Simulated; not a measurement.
# GaAs: a relaxation

The task: find the equilibrium cell of GaAs, and whether it has a gap.

Method: DFT LDA, scalar-relativistic, plane waves, PAW.

3 further runs of the same task are left out: 3 set aside as unsound or not needed.

**What was measured.**

From a printed reference work, textbook, for a bulk crystal of GaAs at 298 K: lattice constant a 5.65325 ± 0.00002 Å.

The runs below are set against these values where they give the same quantity.

### 1 Starting point

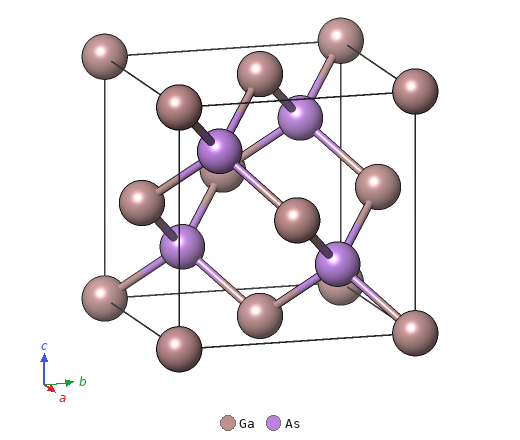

The starting structure, seen slightly off an axis (gallium pink, arsenic purple). Atoms on the faces are drawn again on the opposite ones. The cell drawn here is the conventional one.

As a file:

```
Ga As
1.0
     0.00000    2.87509    2.87509
     2.87509    0.00000    2.87509
     2.87509    2.87509    0.00000
Ga As
1 1
Cartesian
  0.0000 0.0000 0.0000
  4.3126 4.3126 4.3126
```

The structure comes from the Materials Project (structure only).

### 2 A first look at the start

The input, input.yaml:

```yaml
crystal:
  lattice:
    - [0.0, 2.87509105, 2.87509105]
    - [2.87509105, 0.0, 2.87509105]
    - [2.87509105, 2.87509105, 0.0]
  atoms:
    - { symbol: Ga, position: [0.0, 0.0, 0.0] }
    - { symbol: As, position: [0.75, 0.75, 0.75] }
basis:
  ecutwfc: 420
kpoints:
  mp_grid: { grid: [6, 6, 6] }
hamiltonian:
  xc: lda
scf:
  occupations: { method: gaussian, width: 0.1 }
output:
  forces: true
  stress: true
  eigenvalues: true
```

Launch:

```bash
$ dft run input.yaml --threads 4 --pin off --max-ram 8192MiB --backend cpu --events-out ev --progress --plain --runs-dir out
```

Output, shortened:

```text
[...]
SCF converged after 6 iterations
Free energy (F): -8481.213051 eV
[...]
E sigma→0 (E₀):  -8481.212671 eV
Entropy (-TS):   -0.000761 eV (-0.381 meV/atom)
Fermi energy:    7.242201 eV
[...]
--- Forces (eV/Å), atoms counted from 1 ---
  atom   1  Ga    -0.00000000     0.00000000     0.00000000
  atom   2  As     0.00000000     0.00000000    -0.00000000
[...]
--- Stress (GPa, compression-positive) ---
       -4.667359      -0.000000      -0.000000
        0.000000      -4.667359       0.000000
        0.000000       0.000000      -4.667359
  P = ⅓ Tr σ = -4.6674 GPa (-46.674 kbar)
--- Band table (eV; the first three rows and the last of 16) ---
  k-point 0: bands = ["-28.0251", "-28.0251", "-28.0251", "-28.0168", "-28.0168", "-7.6140", "-7.6140", "-7.6140", "-7.5477", "-7.5477", "-5.2243", "7.1205", "7.2090", "7.2090", "7.2090", "10.8719", "10.8719", "10.8719"]
[...]
```

Run time: 2.5 s. Hardware: 4 threads of Intel Xeon at 2.10GHz (Emerald Rapids), shared host; peak memory 0.34 GiB.

From the probe: pressure -4.7 GPa, largest force 0.00 eV/Å, gap on this mesh none (metal). By this gap the next run takes a mesh of 12×12×12.

### 3 The relaxation

Changes to input.yaml since step 2:

```diff
@@ -11,3 +11,3 @@
 kpoints:
-  mp_grid: { grid: [6, 6, 6] }
+  mp_grid: { grid: [12, 12, 12] }
 hamiltonian:
@@ -20 +20,10 @@
   eigenvalues: true
+  write_density: true
+  write_potential: true
+  elf: true
+  volumetric_format: npy
+relax:
+  adjacent_minimum: "off"
+  f_tol: 0.005
+  max_steps: 80
+  cell: { stress_tol: 0.05 }
```

Launch:

```bash
$ dft run input.yaml --threads 4 --pin off --max-ram 8192MiB --backend cpu --events-out ev --progress --plain --runs-dir out
```

Output:

```text
Warning: RAYON_NUM_THREADS=4 ignored (pool sized by the plan → 4); use --threads N
Engine: dft, x86_64-unknown-linux-gnu
Pseudopotentials: kind: paw
Pseudopotential: Ga, paw, valence charge 13, recommended cutoff 420 eV (normal), Ga.paw
Pseudopotential: As, paw, valence charge 15, recommended cutoff 420 eV (normal), As.paw
Functional definition: SPW92
  exchange = slater_x
  correlation = pw_c
Crystal: 2 atoms, lattice volume = 47.532 Å³
Basis set: ecut = 420 eV, 941 PW (Γ)
Bands: 18, of which v1, the nominal top of the filled ones, is band 14 counted from 1 (13 counted from 0)
Symmetry: 24 space group operations
Space group: F-43m (ITA 216), of the structure as read, at distance tolerance 3.6e-5 Å
k-points: 72 of 1728 (time reversal used)
Non-local potential: Ga, projectors of the file, l = 0: 2, l = 1: 2, l = 2: 3, l = 3: 1
Non-local potential: As, projectors of the file, l = 0: 2, l = 1: 2, l = 2: 3, l = 3: 1
PAW form: soft (Blöchl's): semilocal exchange-correlation on the pseudo side does not see the compensation charge
PAW frozen core: Ga, regenerated for the run's functional, and the local potential with it (the file was generated under x = pbe(κ = 0.804, μ = 0.2195149727645171), c = pbe(β = 0.06672455060314922))
PAW frozen core: As, regenerated for the run's functional, and the local potential with it (the file was generated under x = pbe(κ = 0.804, μ = 0.2195149727645171), c = pbe(β = 0.06672455060314922))
PAW one-centre angular grid: Ga, 590 points (default); XC on 64 Gauss nodes
PAW one-centre angular grid: As, 590 points (default); XC on 64 Gauss nodes
Initial density: superposition of atomic densities (neutral atoms: chi_scale 0, normalization atom), corrected by the library's trained network
Initial wavefunctions: pseudopotential atomic-orbital guess
Functional: x = slater, c = lda
SCF iter   1: F=—  HF=-8481.243874 eV  |F-HF|=—  |Δ(HF+E_count)|=         —  Δρ=5.30e-3  dr2=9.72e-3  ethr=1.77e-3  ⟨swp⟩=5.3  Hψ=6030  notcnv=0
preconditioner: auto → none  [insulator: Δε(μ)=0.676 eV  Ē_g=15.226 eV  σ=0.100 eV  W_gap=0.77  n_scr=14 (ndim 8)  ℏωp=22.9 eV  f_vac=0.105  D(μ)=0.03/eV (n_scr^D=0)  ε∞_Penn≈3.3]
SCF iter   2: F=—  HF=-8481.240563 eV  |F-HF|=—  |Δ(HF+E_count)|=   3.31e-3  Δρ=2.58e-3  dr2=1.31e-3  ethr=3.47e-5  ⟨swp⟩=2.2  Hψ=2557  notcnv=0
SCF iter   3: F=—  HF=-8481.240446 eV  |F-HF|=—  |Δ(HF+E_count)|=   1.17e-4  Δρ=8.04e-4  dr2=2.37e-4  ethr=4.69e-6  ⟨swp⟩=2.0  Hψ=1930  notcnv=0
SCF iter   4: F=—  HF=-8481.240373 eV  |F-HF|=—  |Δ(HF+E_count)|=   7.28e-5  Δρ=2.70e-4  dr2=1.53e-5  ethr=8.46e-7  ⟨swp⟩=2.0  Hψ=1943  notcnv=0
SCF iter   5: F=—  HF=-8481.240371 eV  |F-HF|=—  |Δ(HF+E_count)|=   2.31e-6  Δρ=2.01e-5  dr2=1.04e-7  ethr=5.46e-8  ⟨swp⟩=2.0  Hψ=1798  notcnv=0
SCF iter   6: F=-8481.240371 eV  HF=-8481.240371 eV  |F-HF|=2.54e-8  |Δ(HF+E_count)|=   4.13e-9  Δρ=7.24e-6  dr2=1.32e-8  ethr=3.57e-10  ⟨swp⟩=8.6  Hψ=9348  notcnv=0
SCF 1 converged in 6 iterations: F = -8481.240371 eV  dr2 = 1.32e-8
relax step   1: F+E_penalty+E_count = -8481.24037065 eV  Δ(F+E_penalty+E_count) = +0.000e0 eV  max|allowed force component| = 1.191e-16 eV/Å  Δτ_max = 0.0000 Å  P = -4.782 GPa  Ω = 47.532 Å³  (6 SCF iters, dr2 threshold 1.00e-7 eV, accepted)
Crystal: 2 atoms, lattice volume = 44.449 Å³
Basis set: ecut = 420 eV, 893 PW (Γ)
Initial density: handed on by an earlier stage of this run
Initial wavefunctions: those handed on with the density
iter 1 solved again at ethr=1.61e-5 eV; its pass at ethr=3.10e-3 eV (dr2=4.51e-3 eV) is discarded
SCF iter   1: F=—  HF=-8481.298339 eV  |F-HF|=—  |Δ(HF+E_count)|=         —  Δρ=2.81e-3  dr2=4.53e-3  ethr=1.61e-5  ⟨swp⟩=1.0  Hψ=7281  notcnv=0
preconditioner: auto → none  [insulator: Δε(μ)=0.412 eV  Ē_g=15.558 eV  σ=0.100 eV  W_gap=1.00  n_scr=14 (ndim 8)  ℏωp=23.6 eV  f_vac=0.053  D(μ)=0.00/eV (n_scr^D=0)  ε∞_Penn≈3.3]
SCF iter   2: F=—  HF=-8481.297070 eV  |F-HF|=—  |Δ(HF+E_count)|=   1.27e-3  Δρ=1.21e-3  dr2=6.31e-4  ethr=1.61e-5  ⟨swp⟩=2.0  Hψ=1487  notcnv=0
SCF iter   3: F=—  HF=-8481.296942 eV  |F-HF|=—  |Δ(HF+E_count)|=   1.28e-4  Δρ=2.55e-4  dr2=3.83e-5  ethr=2.25e-6  ⟨swp⟩=2.8  Hψ=2293  notcnv=0
SCF iter   4: F=—  HF=-8481.296923 eV  |F-HF|=—  |Δ(HF+E_count)|=   1.90e-5  Δρ=9.30e-5  dr2=1.77e-6  ethr=1.37e-7  ⟨swp⟩=2.0  Hψ=2304  notcnv=0
SCF iter   5: F=—  HF=-8481.296923 eV  |F-HF|=—  |Δ(HF+E_count)|=   1.04e-7  Δρ=2.79e-5  dr2=2.58e-7  ethr=7.14e-10  ⟨swp⟩=9.4  Hψ=10974  notcnv=0
SCF iter   6: F=-8481.296923 eV  HF=-8481.296923 eV  |F-HF|=4.69e-10  |Δ(HF+E_count)|=   1.68e-7  Δρ=5.28e-6  dr2=5.80e-9  ethr=7.14e-10  ⟨swp⟩=8.7  Hψ=8878  notcnv=0
SCF 2 converged in 6 iterations: F = -8481.296923 eV  dr2 = 5.80e-9
  Residual-converged pass: ⟨swp⟩=1.0  Hψ=1585  notcnv=0  max |occ|·‖R‖ = 7.1e-9 eV (tolerance 1.0e-8 eV)  dr2=5.80e-9  dr2_onsite=4.80e-9  max |Δocc| = 1.8e-11
relax step   2: F+E_penalty+E_count = -8481.29692325 eV  Δ(F+E_penalty+E_count) = -5.655e-2 eV  max|allowed force component| = 1.959e-17 eV/Å  Δτ_max = 0.0000 Å  P = -0.765 GPa  Ω = 44.449 Å³  energy of the carried Pulay correction = +5.232e-4 eV  (6 SCF iters, dr2 threshold 2.00e-7 eV, accepted)
Crystal: 2 atoms, lattice volume = 43.906 Å³
Basis set: ecut = 420 eV, 869 PW (Γ)
iter 1 solved again at ethr=5.95e-7 eV; its pass at ethr=3.10e-3 eV (dr2=1.66e-4 eV) is discarded
SCF iter   1: F=—  HF=-8481.298166 eV  |F-HF|=—  |Δ(HF+E_count)|=         —  Δρ=5.32e-4  dr2=1.63e-4  ethr=5.95e-7  ⟨swp⟩=2.0  Hψ=7231  notcnv=0
preconditioner: auto → none  [insulator: Δε(μ)=0.500 eV  Ē_g=15.604 eV  σ=0.100 eV  W_gap=1.00  n_scr=14 (ndim 8)  ℏωp=23.8 eV  f_vac=0.064  D(μ)=0.00/eV (n_scr^D=0)  ε∞_Penn≈3.3]
SCF iter   2: F=—  HF=-8481.298120 eV  |F-HF|=—  |Δ(HF+E_count)|=   4.52e-5  Δρ=2.31e-4  dr2=2.29e-5  ethr=5.83e-7  ⟨swp⟩=2.0  Hψ=1501  notcnv=0
SCF iter   3: F=—  HF=-8481.298116 eV  |F-HF|=—  |Δ(HF+E_count)|=   4.52e-6  Δρ=4.83e-5  dr2=1.39e-6  ethr=8.19e-8  ⟨swp⟩=2.5  Hψ=2359  notcnv=0
SCF iter   4: F=-8481.298115 eV  HF=-8481.298115 eV  |F-HF|=2.18e-8  |Δ(HF+E_count)|=   6.76e-7  Δρ=1.78e-5  dr2=6.45e-8  ethr=7.14e-10  ⟨swp⟩=9.3  Hψ=11391  notcnv=0
SCF 3 converged in 4 iterations: F = -8481.298115 eV  dr2 = 6.45e-8
relax step   3: F+E_penalty+E_count = -8481.29811520 eV  Δ(F+E_penalty+E_count) = -1.192e-3 eV  max|allowed force component| = 5.262e-17 eV/Å  Δτ_max = 0.0000 Å  P = +0.129 GPa  Ω = 43.906 Å³  energy of the carried Pulay correction = +6.189e-4 eV  (4 SCF iters, dr2 threshold 2.00e-7 eV, accepted)
Crystal: 2 atoms, lattice volume = 43.984 Å³
iter 1 solved again at ethr=1.27e-8 eV; its pass at ethr=3.10e-3 eV (dr2=3.57e-6 eV) is discarded
SCF iter   1: F=—  HF=-8481.298133 eV  |F-HF|=—  |Δ(HF+E_count)|=         —  Δρ=7.58e-5  dr2=3.41e-6  ethr=1.27e-8  ⟨swp⟩=2.0  Hψ=7049  notcnv=0
preconditioner: auto → none  [insulator: Δε(μ)=0.486 eV  Ē_g=15.593 eV  σ=0.100 eV  W_gap=1.00  n_scr=14 (ndim 8)  ℏωp=23.8 eV  f_vac=0.066  D(μ)=0.00/eV (n_scr^D=0)  ε∞_Penn≈3.3]
SCF iter   2: F=—  HF=-8481.298132 eV  |F-HF|=—  |Δ(HF+E_count)|=   1.10e-6  Δρ=3.00e-5  dr2=4.23e-7  ethr=1.22e-8  ⟨swp⟩=2.0  Hψ=1559  notcnv=0
SCF iter   3: F=-8481.298132 eV  HF=-8481.298132 eV  |F-HF|=4.96e-8  |Δ(HF+E_count)|=   1.19e-7  Δρ=7.72e-6  dr2=3.97e-8  ethr=1.48e-10  ⟨swp⟩=5.9  Hψ=7943  notcnv=0
SCF 4 converged in 3 iterations: F = -8481.298132 eV  dr2 = 3.97e-8
relax step   4: F+E_penalty+E_count = -8481.29813170 eV  Δ(F+E_penalty+E_count) = -1.650e-5 eV  max|allowed force component| = 4.221e-17 eV/Å  Δτ_max = 0.0000 Å  P = -0.003 GPa  Ω = 43.984 Å³  energy of the carried Pulay correction = +6.052e-4 eV  (3 SCF iters, dr2 threshold 4.14e-8 eV, accepted)
Initial wavefunctions: pseudopotential atomic-orbital guess (no wavefunctions were taken with the density)
iter 1 solved again at ethr=2.70e-7 eV; its pass at ethr=3.10e-3 eV (dr2=7.56e-5 eV) is discarded
SCF iter   1: F=—  HF=-8481.297563 eV  |F-HF|=—  |Δ(HF+E_count)|=         —  Δρ=6.01e-5  dr2=5.03e-7  ethr=2.70e-7  ⟨swp⟩=2.2  Hψ=8875  notcnv=0
preconditioner: auto → none  [insulator: Δε(μ)=0.486 eV  Ē_g=15.593 eV  σ=0.100 eV  W_gap=1.00  n_scr=14 (ndim 8)  ℏωp=23.8 eV  f_vac=0.068  D(μ)=0.00/eV (n_scr^D=0)  ε∞_Penn≈3.3]
SCF iter   2: F=—  HF=-8481.297563 eV  |F-HF|=—  |Δ(HF+E_count)|=   7.12e-7  Δρ=5.05e-5  dr2=4.69e-7  ethr=1.80e-9  ⟨swp⟩=2.0  Hψ=2302  notcnv=0
SCF iter   3: F=—  HF=-8481.297563 eV  |F-HF|=—  |Δ(HF+E_count)|=   1.64e-8  Δρ=9.30e-6  dr2=2.26e-8  ethr=1.68e-9  ⟨swp⟩=2.0  Hψ=1829  notcnv=0
SCF iter   4: F=—  HF=-8481.297563 eV  |F-HF|=—  |Δ(HF+E_count)|=   3.94e-8  Δρ=3.42e-6  dr2=3.01e-9  ethr=8.08e-11  ⟨swp⟩=2.0  Hψ=1953  notcnv=0
SCF iter   5: F=—  HF=-8481.297563 eV  |F-HF|=—  |Δ(HF+E_count)|=  8.08e-10  Δρ=8.65e-7  dr2=1.39e-10  ethr=1.07e-11  ⟨swp⟩=2.0  Hψ=2302  notcnv=0
SCF iter   6: F=-8481.297563 eV  HF=-8481.297563 eV  |F-HF|=1.82e-12  |Δ(HF+E_count)|=  7.28e-12  Δρ=1.65e-7  dr2=4.09e-12  ethr=1.00e-12  ⟨swp⟩=5.1  Hψ=5612  notcnv=0
SCF 5 converged in 6 iterations: F = -8481.297563 eV  dr2 = 4.09e-12
relax step   5: F+E_penalty+E_count = -8481.29756328 eV  Δ(F+E_penalty+E_count) = +5.684e-4 eV  max|allowed force component| = 2.570e-17 eV/Å  Δτ_max = 0.0000 Å  P = -0.006 GPa  Ω = 43.984 Å³  stress off target by 5.66e-3 GPa  SCF on the basis re-selected at this cell (its energy is not comparable with the rows above)  (6 SCF iters)
basis re-selected at this cell: Δ(F+E_penalty+E_count) = +5.684e-4 eV, ΔP = -0.003 GPa vs the last step (what re-selecting the basis moved, of the pressure what is left beyond the Pulay correction that the steps carried, after the strain that the cell walked since its last selection, with what the two solves' SCF thresholds leave and, on support functions, any second-order correction that the steps lacked; it is no measure of the basis error at this ecutwfc). The dense FFT grid was sized anew with the basis: this SCF ran on 27×27×27 points, the steps before it on 30×30×30, so part of this shift can come from that change (see relax.cell in the input reference). This SCF's stress stands 5.66e-3 GPa from its target on what of the cell is left free (relax.cell.stress_tol is 5.00e-2 GPa) and its largest allowed force component is 2.57e-17 eV/Å (relax.f_tol is 5.00e-3 eV/Å): within both
SCF converged after 6 iterations
Free energy (F): -8481.297563 eV
Harris-Foulkes:  -8481.297563 eV  (|F-HF|=1.82e-12)
Internal energy: -8481.297563 eV  (E = F + TS)
E sigma→0 (E₀):  -8481.297563 eV
Entropy (-TS):   -0.000000 eV (-0.000 meV/atom)
Fermi energy:    8.491611 eV
--- Per-component energies (eV) ---
  E_band       = -315.035914
  E_kinetic    = 220.937662
  E_local      = -3887.743093  (includes V_loc(G=0)·N_el)
  E_nonlocal   = -238.592239
  E_hartree    = 1958.217719
  E_xc         = -148.328585
  E_vxc        = -138.914596  (∫ρ·V_xc dr)
  E_paw        = -3666.630249  (= ΣΔE_a)
  E_vpaw       = -187.158934  (= ΣTr[D̂ρ^β])
  E_aug_tail   = -0.000107  (compensation charges beyond the density's cutoff)
  E_ewald      = -2722.962382
  E_core_change = 3.803710  (= ΣΔE_core)
  E_smearing   = -0.000000  (= −TS)
  E_closure    = 0.000000  (closes the sum)
  Σ components = -8481.297563   (vs F -8481.297563, Δ=0.00e0)
--- Forces (eV/Å), atoms counted from 1 ---
  atom   1  Ga    -0.00000000    -0.00000000     0.00000000
  atom   2  As     0.00000000     0.00000000    -0.00000000
  max |Σ_I F_I| component: 4.58e-17 eV/Å
--- Stress (GPa, compression-positive) ---
       -0.005659      -0.000000      -0.000000
       -0.000000      -0.005659       0.000000
       -0.000000       0.000000      -0.005659
  P = ⅓ Tr σ = -0.0057 GPa (-0.057 kbar)
--- Band table (eV; the first three rows and the last of 72) ---
  k-point 0: bands = ["-27.0886", "-27.0886", "-27.0886", "-27.0775", "-27.0775", "-6.7099", "-6.7099", "-6.7099", "-6.6250", "-6.6250", "-4.7399", "8.2379", "8.2379", "8.2379", "8.7242", "11.9334", "11.9334", "11.9334"]
  k-point 1: bands = ["-27.0886", "-27.0885", "-27.0885", "-27.0775", "-27.0775", "-6.7170", "-6.7081", "-6.7081", "-6.6252", "-6.6252", "-4.6549", "6.9846", "8.1186", "8.1186", "9.5834", "12.0872", "12.1085", "12.1085"]
  k-point 2: bands = ["-27.0885", "-27.0883", "-27.0883", "-27.0775", "-27.0775", "-6.7353", "-6.7034", "-6.7034", "-6.6253", "-6.6253", "-4.4074", "5.4494", "7.8399", "7.8399", "9.8334", "12.4977", "12.4977", "12.8979"]
  k-point 71: bands = ["-27.0883", "-27.0879", "-27.0866", "-27.0777", "-27.0768", "-6.8182", "-6.6758", "-6.6621", "-6.6368", "-6.6214", "-2.0660", "1.4370", "4.5555", "4.7462", "12.8914", "12.8993", "13.6262", "14.2068"]
--- Relaxed structure (4 steps of the walk, 4 accepted, 1 SCFs on fresh bases) ---
  F+E_penalty+E_count = -8481.29756328 eV   max|allowed force component| = 2.570e-17 eV/Å   (the final SCF, on the basis selected at the relaxed cell)
  cell:  # Å, volume = 43.9836 Å³
    - [-7.897826650988163e-34, 2.801690796002721, 2.801690796002721]
    - [2.801690796002721, 6.483860911859638e-33, 2.801690796002721]
    - [2.801690796002721, 2.801690796002721, 7.197212996465021e-33]
  atoms:
    - { symbol: Ga, position: [8.661176948750663e-34, -7.764531439856838e-34, -9.093799684559356e-34] }
    - { symbol: As, position: [0.7500000000000001, 0.7500000000000001, 0.7500000000000001] }
```

It took 16 s on 4 threads of Intel Xeon at 2.10GHz (Emerald Rapids), shared host; peak memory 0.46 GiB.

The steps of the relaxation:

| step | energy from step 1 (eV/cell) | largest force component (eV/Å) | pressure (GPa) | volume (Å³) |
| --- | --- | --- | --- | --- |
| 1 | 0.0000 | 0.0000 | -4.78 | 47.53 |
| 2 | -0.0566 | 0.0000 | -0.77 | 44.45 |
| 3 | -0.0577 | 0.0000 | 0.13 | 43.91 |
| 4 | -0.0578 | 0.0000 | 0.00 | 43.98 |
| 5 | -0.0572 | 0.0000 | -0.01 | 43.98 |

Step 1 is the start. Step 5 repeats the geometry before it on a plane-wave basis chosen anew for that cell, so its energy need not be comparable with the rows above.

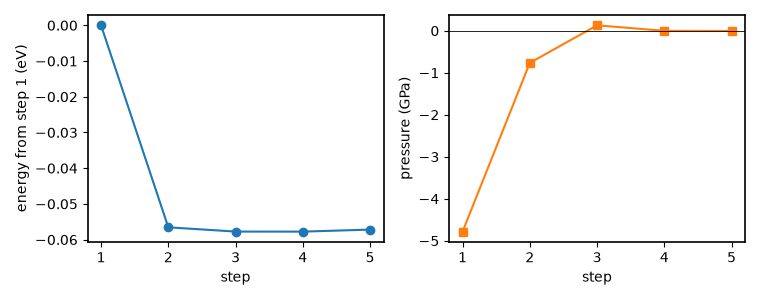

Energy and pressure along the relaxation.

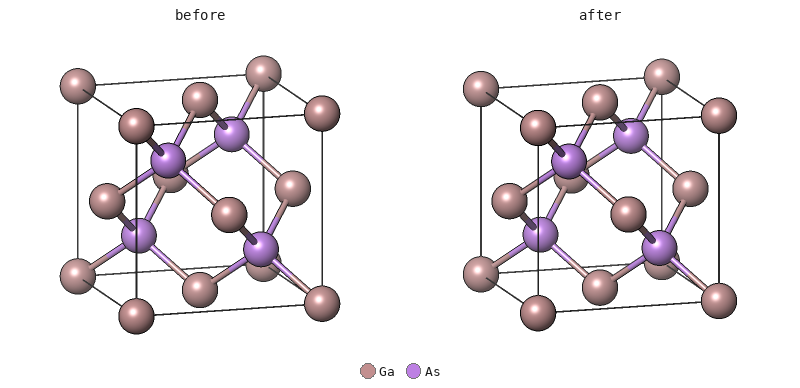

The structure before (left) and after (right) the relaxation, drawn at the same scale.

Lengths and angles in the start's conventional setting:

|  | before | after | change |
| --- | --- | --- | --- |
| a (Å) | 5.750 | 5.603 | -2.6 % |
| b (Å) | 5.750 | 5.603 | -2.6 % |
| c (Å) | 5.750 | 5.603 | -2.6 % |
| volume (Å³/atom) | 23.77 | 21.99 | -7.5 % |
| shortest distance (Å) | 2.490 | 2.426 | -2.6 % |
| space group (0.01 Å) | F-43m | F-43m | same |

Forces and stress were held to the start's 24 operations: a distortion of lower symmetry was not tested.

The maps below are laid out on this run's own conventional cell (a, b, c = 5.603, 5.603, 5.603 Å).

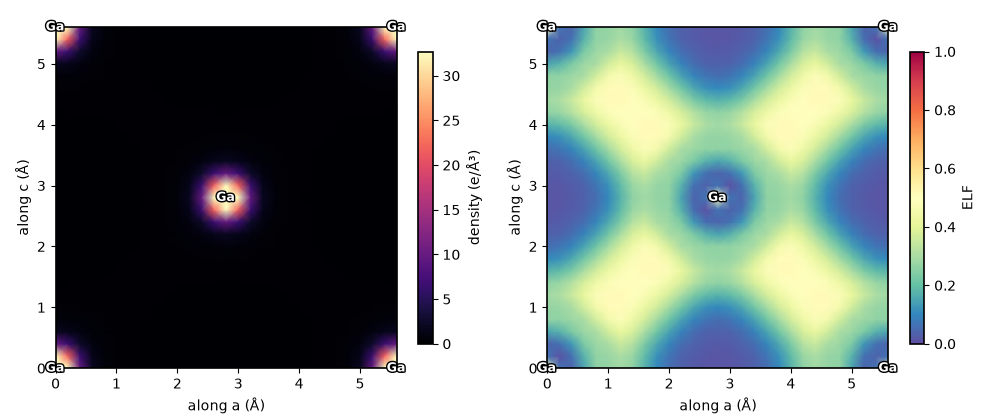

Density (left) and ELF (right) in a lattice plane of the grid's cell (edges 5.60 and 5.60 Å, at 0.000 of the third edge), which holds Ga. Only atoms in the plane are labelled; the density scale stops at 32.71 e/Å³. Both are smooth fields of the valence electrons: close to the nuclei they are not physical.

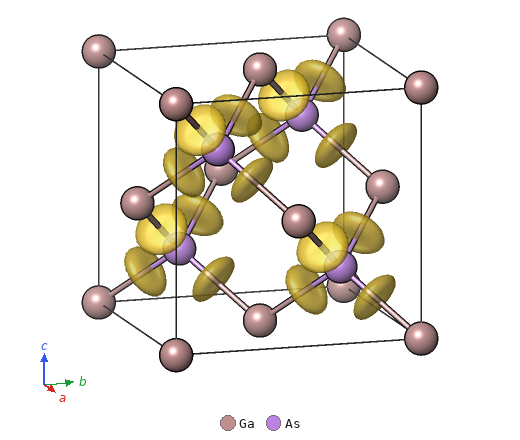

Surface of ELF = 0.70, drawn in one cell.

Maxima of ELF outside the ion cores: 0.76 on the As–Ga line, 1.0 Å from As.

(Continued in part 2 of 2.)
